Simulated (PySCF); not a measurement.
# BLYP/aug-cc-pVTZ run of LiBr (SMILES [Li][Br])

What is the vertical ionisation energy of LiBr at BLYP/aug-cc-pVTZ? 

The calculation is run with PySCF 2.14.0.

3 further runs of the same task are left out: 3 set aside as unsound or not needed.

**Experimental background.**

**Q: How long is the bond?**
A: The equilibrium Li–Br distance in the gas-phase molecule is $2.17$ Å, a compiled value [4]. The rotational constant of the $X\,^1\Sigma^+$ ground state, compiled from molecular spectroscopy, is $B_e = 0.5554\ \mathrm{cm^{-1}}$ [6]. The two agree if the lithium is $^7\mathrm{Li}$; with $^6\mathrm{Li}$ the constant would be about 15% larger at the same distance.

**Q: What is the vibrational frequency?**
A: The compiled harmonic constant of the ground state is $\omega_e = 563.2\ \mathrm{cm^{-1}}$ [6]. Another reference work gives $563\ \mathrm{cm^{-1}}$ as the fundamental [1]. That label is doubtful, because anharmonicity puts the fundamental several $\mathrm{cm^{-1}}$ below $\omega_e$. A calculated harmonic frequency is best set beside the first value.

**Q: How strong is the bond?**
A: Reference works give a dissociation energy $D_e$ of $423\ \mathrm{kJ/mol}$, to neutral atoms rather than ions [1], a diatomic bond strength of $418\ \mathrm{kJ/mol}$ [2], and an experimental bond energy of $101\ \mathrm{kcal/mol}$ [3]. In common units these span about $5\ \mathrm{kJ/mol}$, so they suit a general comparison better than a fine test.

**Q: How large is the dipole moment?**
A: Compiled gas-phase values are $7.23$ D [4], $7.27$ D [5] and $24.26 \times 10^{-30}\ \mathrm{C\,m}$ [1]. The last equals the second after conversion, and the whole spread is below 1%.

**Q: What is known of the field gradient at bromine?**
A: The $^{79}\mathrm{Br}$ quadrupole coupling has a magnitude of $37.2\ \mathrm{MHz}$ in a compilation from 1955 [7]. This is an old value, and it does not fix the sign of the gradient.

Sources

[1] a printed reference work, on ionic bonding in gas-phase alkali halide molecules
[2] a printed reference work, on melting points, boiling points and bond dissociation energies
[3] a printed reference work, on polar covalence and bond energies of gaseous halides
[4] a printed reference work, on thermodynamic properties and molecular dipole moments tables
[5] a printed reference work, on bond lengths and dipole moments of small molecules
[6] a printed reference work, on spectroscopic constants of diatomic molecules
[7] a printed reference work, on nuclear quadrupole coupling in diatomic halides

This is context; the session makes no direct comparison.

## (1) The molecule

LiBr: 2 atoms, total charge 0, spin state singlet. SMILES: `[Li][Br]`. The coordinates come from a PBE0-D4/def2-TZVP relaxation.

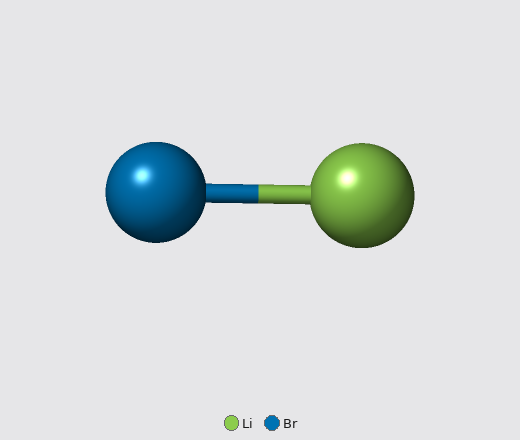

Viewed from a chosen angle; lithium green, bromine blue.

## (2) A single-point energy at BLYP/aug-cc-pVTZ

The input, calc.py:

```python
from pyscf import gto, dft

molecule = gto.Mole()
molecule.atom = '''
Li      -0.910300       0.277700      -0.476100
Br       0.939700      -0.337900       0.480100
'''
molecule.max_memory = 1860
molecule.basis = 'aug-cc-pvtz'
molecule.charge = 0
molecule.verbose = 4
molecule.build()

myscf = dft.RKS(molecule, xc='blyp')
myscf.grids.level = 5
myscf.conv_tol = 1e-10
myscf.kernel()
if not myscf.converged:
    myscf = myscf.newton().run(myscf.mo_coeff, myscf.mo_occ)

etot = myscf.e_tot
print('Final energy', etot)
```

Started as:

```bash
$ OMP_NUM_THREADS=1 python calc.py
```

The log of the run:

```text
PySCF version 2.14.0

[INPUT] num. atoms = 2
[INPUT] num. electrons = 38
[INPUT] charge = 0
[INPUT] spin (= nelec alpha-beta = 2S) = 0
[INPUT] symmetry False subgroup None
[INPUT] Mole.unit = angstrom
[INPUT] Symbol           X                Y                Z      unit          X                Y                Z       unit  Magmom
[INPUT]  1 Li    -0.910300000000   0.277700000000  -0.476100000000 AA   -1.720217691192   0.524776944792  -0.899698607905 Bohr   0.0
[INPUT]  2 Br     0.939700000000  -0.337900000000   0.480100000000 AA    1.775775639254  -0.638538457491   0.907257512404 Bohr   0.0

nuclear repulsion = 25.5866589896892
number of shells = 27
number of NR pGTOs = 186
number of NR cGTOs = 105
basis = aug-cc-pvtz
ecp = {}

******** <class 'pyscf.dft.rks.RKS'> ********
method = RKS
initial guess = minao
damping factor = 0
level_shift factor = 0
DIIS = <class 'pyscf.scf.diis.CDIIS'>
diis_start_cycle = 1
diis_space = 8
diis_damp = 0
SCF conv_tol = 1e-10
SCF conv_tol_grad = None
SCF max_cycles = 50
direct_scf = True
direct_scf_tol = 1e-13
XC library pyscf.dft.libxc version 7.0.0
    S. Lehtola, C. Steigemann, M. J.T. Oliveira, and M. A.L. Marques.,  SoftwareX 7, 1–5 (2018)
XC functionals = blyp
    A. D. Becke.,  Phys. Rev. A 38, 3098 (1988)
    C. Lee, W. Yang, and R. G. Parr.,  Phys. Rev. B 37, 785 (1988)
    B. Miehlich, A. Savin, H. Stoll, and H. Preuss.,  Chem. Phys. Lett. 157, 200 (1989)
radial grids:
    Treutler-Ahlrichs [JCP 102, 346 (1995); DOI:10.1063/1.469408] (M4) radial grids

becke partition: Becke, JCP 88, 2547 (1988); DOI:10.1063/1.454033
pruning grids: <function nwchem_prune>
grids dens level: 5
symmetrized grids: False
atomic radii adjust function: <function treutler_atomic_radii_adjust>
small_rho_cutoff = 0
Set gradient conv threshold to 1e-05
Initial guess from minao.
tot grids = 86312
init E= -2580.73754582031
  HOMO = -0.30700134930326  LUMO = -0.0858343365973933  gap/eV = 6.01826
cycle= 1 E= -2581.79529260584  delta_E= -1.06  |g|= 0.298  |ddm|= 1.58
  HOMO = -0.138453975020033  LUMO = -0.0717392552484784  gap/eV = 1.81540
cycle= 2 E= -2581.76703943767  delta_E= 0.0283  |g|= 0.377  |ddm|= 0.942
  HOMO = -0.211557871840663  LUMO = -0.0719061641649161  gap/eV = 3.80012
cycle= 3 E= -2581.82068085211  delta_E= -0.0536  |g|= 0.139  |ddm|= 0.571
  HOMO = -0.203270851604672  LUMO = -0.0744457873806512  gap/eV = 3.50551
cycle= 4 E= -2581.82353515132  delta_E= -0.00285  |g|= 0.01  |ddm|= 0.104
  HOMO = -0.202018519802179  LUMO = -0.0737776170069493  gap/eV = 3.48961
cycle= 5 E= -2581.82355830217  delta_E= -2.32e-05  |g|= 0.00501  |ddm|= 0.0141
  HOMO = -0.201859393955244  LUMO = -0.0741028500917276  gap/eV = 3.47643
cycle= 6 E= -2581.82356646168  delta_E= -8.16e-06  |g|= 0.000568  |ddm|= 0.00475
  HOMO = -0.201973672694608  LUMO = -0.0740834810197555  gap/eV = 3.48007
cycle= 7 E= -2581.82356660376  delta_E= -1.42e-07  |g|= 3.84e-05  |ddm|= 0.00107
  HOMO = -0.201984230363632  LUMO = -0.0740887817614908  gap/eV = 3.48021
cycle= 8 E= -2581.82356660428  delta_E= -5.18e-10  |g|= 1.85e-06  |ddm|= 5.67e-05
  HOMO = -0.201984203743422  LUMO = -0.0740885546978136  gap/eV = 3.48022
cycle= 9 E= -2581.82356660428  delta_E= -4.09e-12  |g|= 2.33e-07  |ddm|= 8.04e-06
  HOMO = -0.201984174676911  LUMO = -0.0740885190644534  gap/eV = 3.48022
Extra cycle  E= -2581.82356660427  delta_E= 9.09e-12  |g|= 1.65e-07  |ddm|= 6.37e-07
converged SCF energy = -2581.82356660427
Final energy -2581.82356660427
```

Wall time 6.6 s (1 thread of Intel Xeon Platinum 8488C (Sapphire Rapids), shared host); peak memory 0.51 GiB.

## (3) The doublet cation, same level

The input, input.py:

```python
from pyscf import gto, dft

system = gto.M(
    atom='Li -0.910300 0.277700 -0.476100; Br 0.939700 -0.337900 0.480100',
    verbose=4,
    max_memory=1860,
    spin=1,
    charge=1,
    basis='aug-cc-pvtz',
)

mf = dft.UKS(system, xc='blyp')
mf.conv_tol = 1e-10
mf.grids.level = 5
mf.kernel()
if not mf.converged:
    mf = mf.newton().run(mf.mo_coeff, mf.mo_occ)

e_tot = mf.e_tot
print(f'total energy: {e_tot:.8f} hartree')
```

Started as:

```bash
$ OMP_NUM_THREADS=1 python input.py
```

The log of the run:

```text
PySCF version 2.14.0

[INPUT] num. atoms = 2
[INPUT] num. electrons = 37
[INPUT] charge = 1
[INPUT] spin (= nelec alpha-beta = 2S) = 1
[INPUT] symmetry False subgroup None
[INPUT] Mole.unit = angstrom
[INPUT] Symbol           X                Y                Z      unit          X                Y                Z       unit  Magmom
[INPUT]  1 Li    -0.910300000000   0.277700000000  -0.476100000000 AA   -1.720217691192   0.524776944792  -0.899698607905 Bohr   0.0
[INPUT]  2 Br     0.939700000000  -0.337900000000   0.480100000000 AA    1.775775639254  -0.638538457491   0.907257512404 Bohr   0.0

nuclear repulsion = 25.5866589896892
number of shells = 27
number of NR pGTOs = 186
number of NR cGTOs = 105
basis = aug-cc-pvtz
ecp = {}

[... 48 lines left out ...]
WARN: beta  nocc = 18  HOMO -0.493861299372302 >= LUMO -0.493389272776205
[... 6 lines left out ...]
WARN: beta  nocc = 18  HOMO -0.495146166631261 >= LUMO -0.494720012431639
[... 6 lines left out ...]
WARN: beta  nocc = 18  HOMO -0.494406498146659 >= LUMO -0.493827430145321
[... 6 lines left out ...]
WARN: beta  nocc = 18  HOMO -0.494534847173306 >= LUMO -0.493701472064599
[... 6 lines left out ...]
WARN: beta  nocc = 18  HOMO -0.494636670202908 >= LUMO -0.493671313941727
[... 28 lines left out ...]
converged SCF energy = -2581.4790841468  <S^2> = 0.7518872  2S+1 = 2.0018863
total energy: -2581.47908415 hartree
```

Run time: 11 s. Hardware: 1 thread of Intel Xeon Platinum 8488C (Sapphire Rapids), shared host; peak memory 0.53 GiB.

## (4) Summary of results

Level: BLYP/aug-cc-pVTZ.

| quantity | value |
| --- | --- |
| singlet LiBr: total energy | -2581.82357 Eh |
| singlet LiBr: dipole moment | 6.93 D |
| singlet LiBr: HOMO energy | -5.50 eV |
| singlet LiBr: LUMO energy | -2.02 eV |
| singlet LiBr: HOMO–LUMO gap | 3.48 eV |
| doublet cation: total energy | -2581.47908 Eh |
| doublet cation: HOMO energy (highest over α and β) | -13.48 eV |
| doublet cation: LUMO energy (lowest over α and β) | -13.42 eV |
| doublet cation: ⟨S²⟩ | 0.752 |
| vertical ionisation energy (to the doublet cation) | 9.374 eV |

The vertical ionisation energy comes to 9.37 eV (216 kcal/mol). The negative HOMO energy of the first species, 5.50 eV, lies 3.88 eV below that difference.
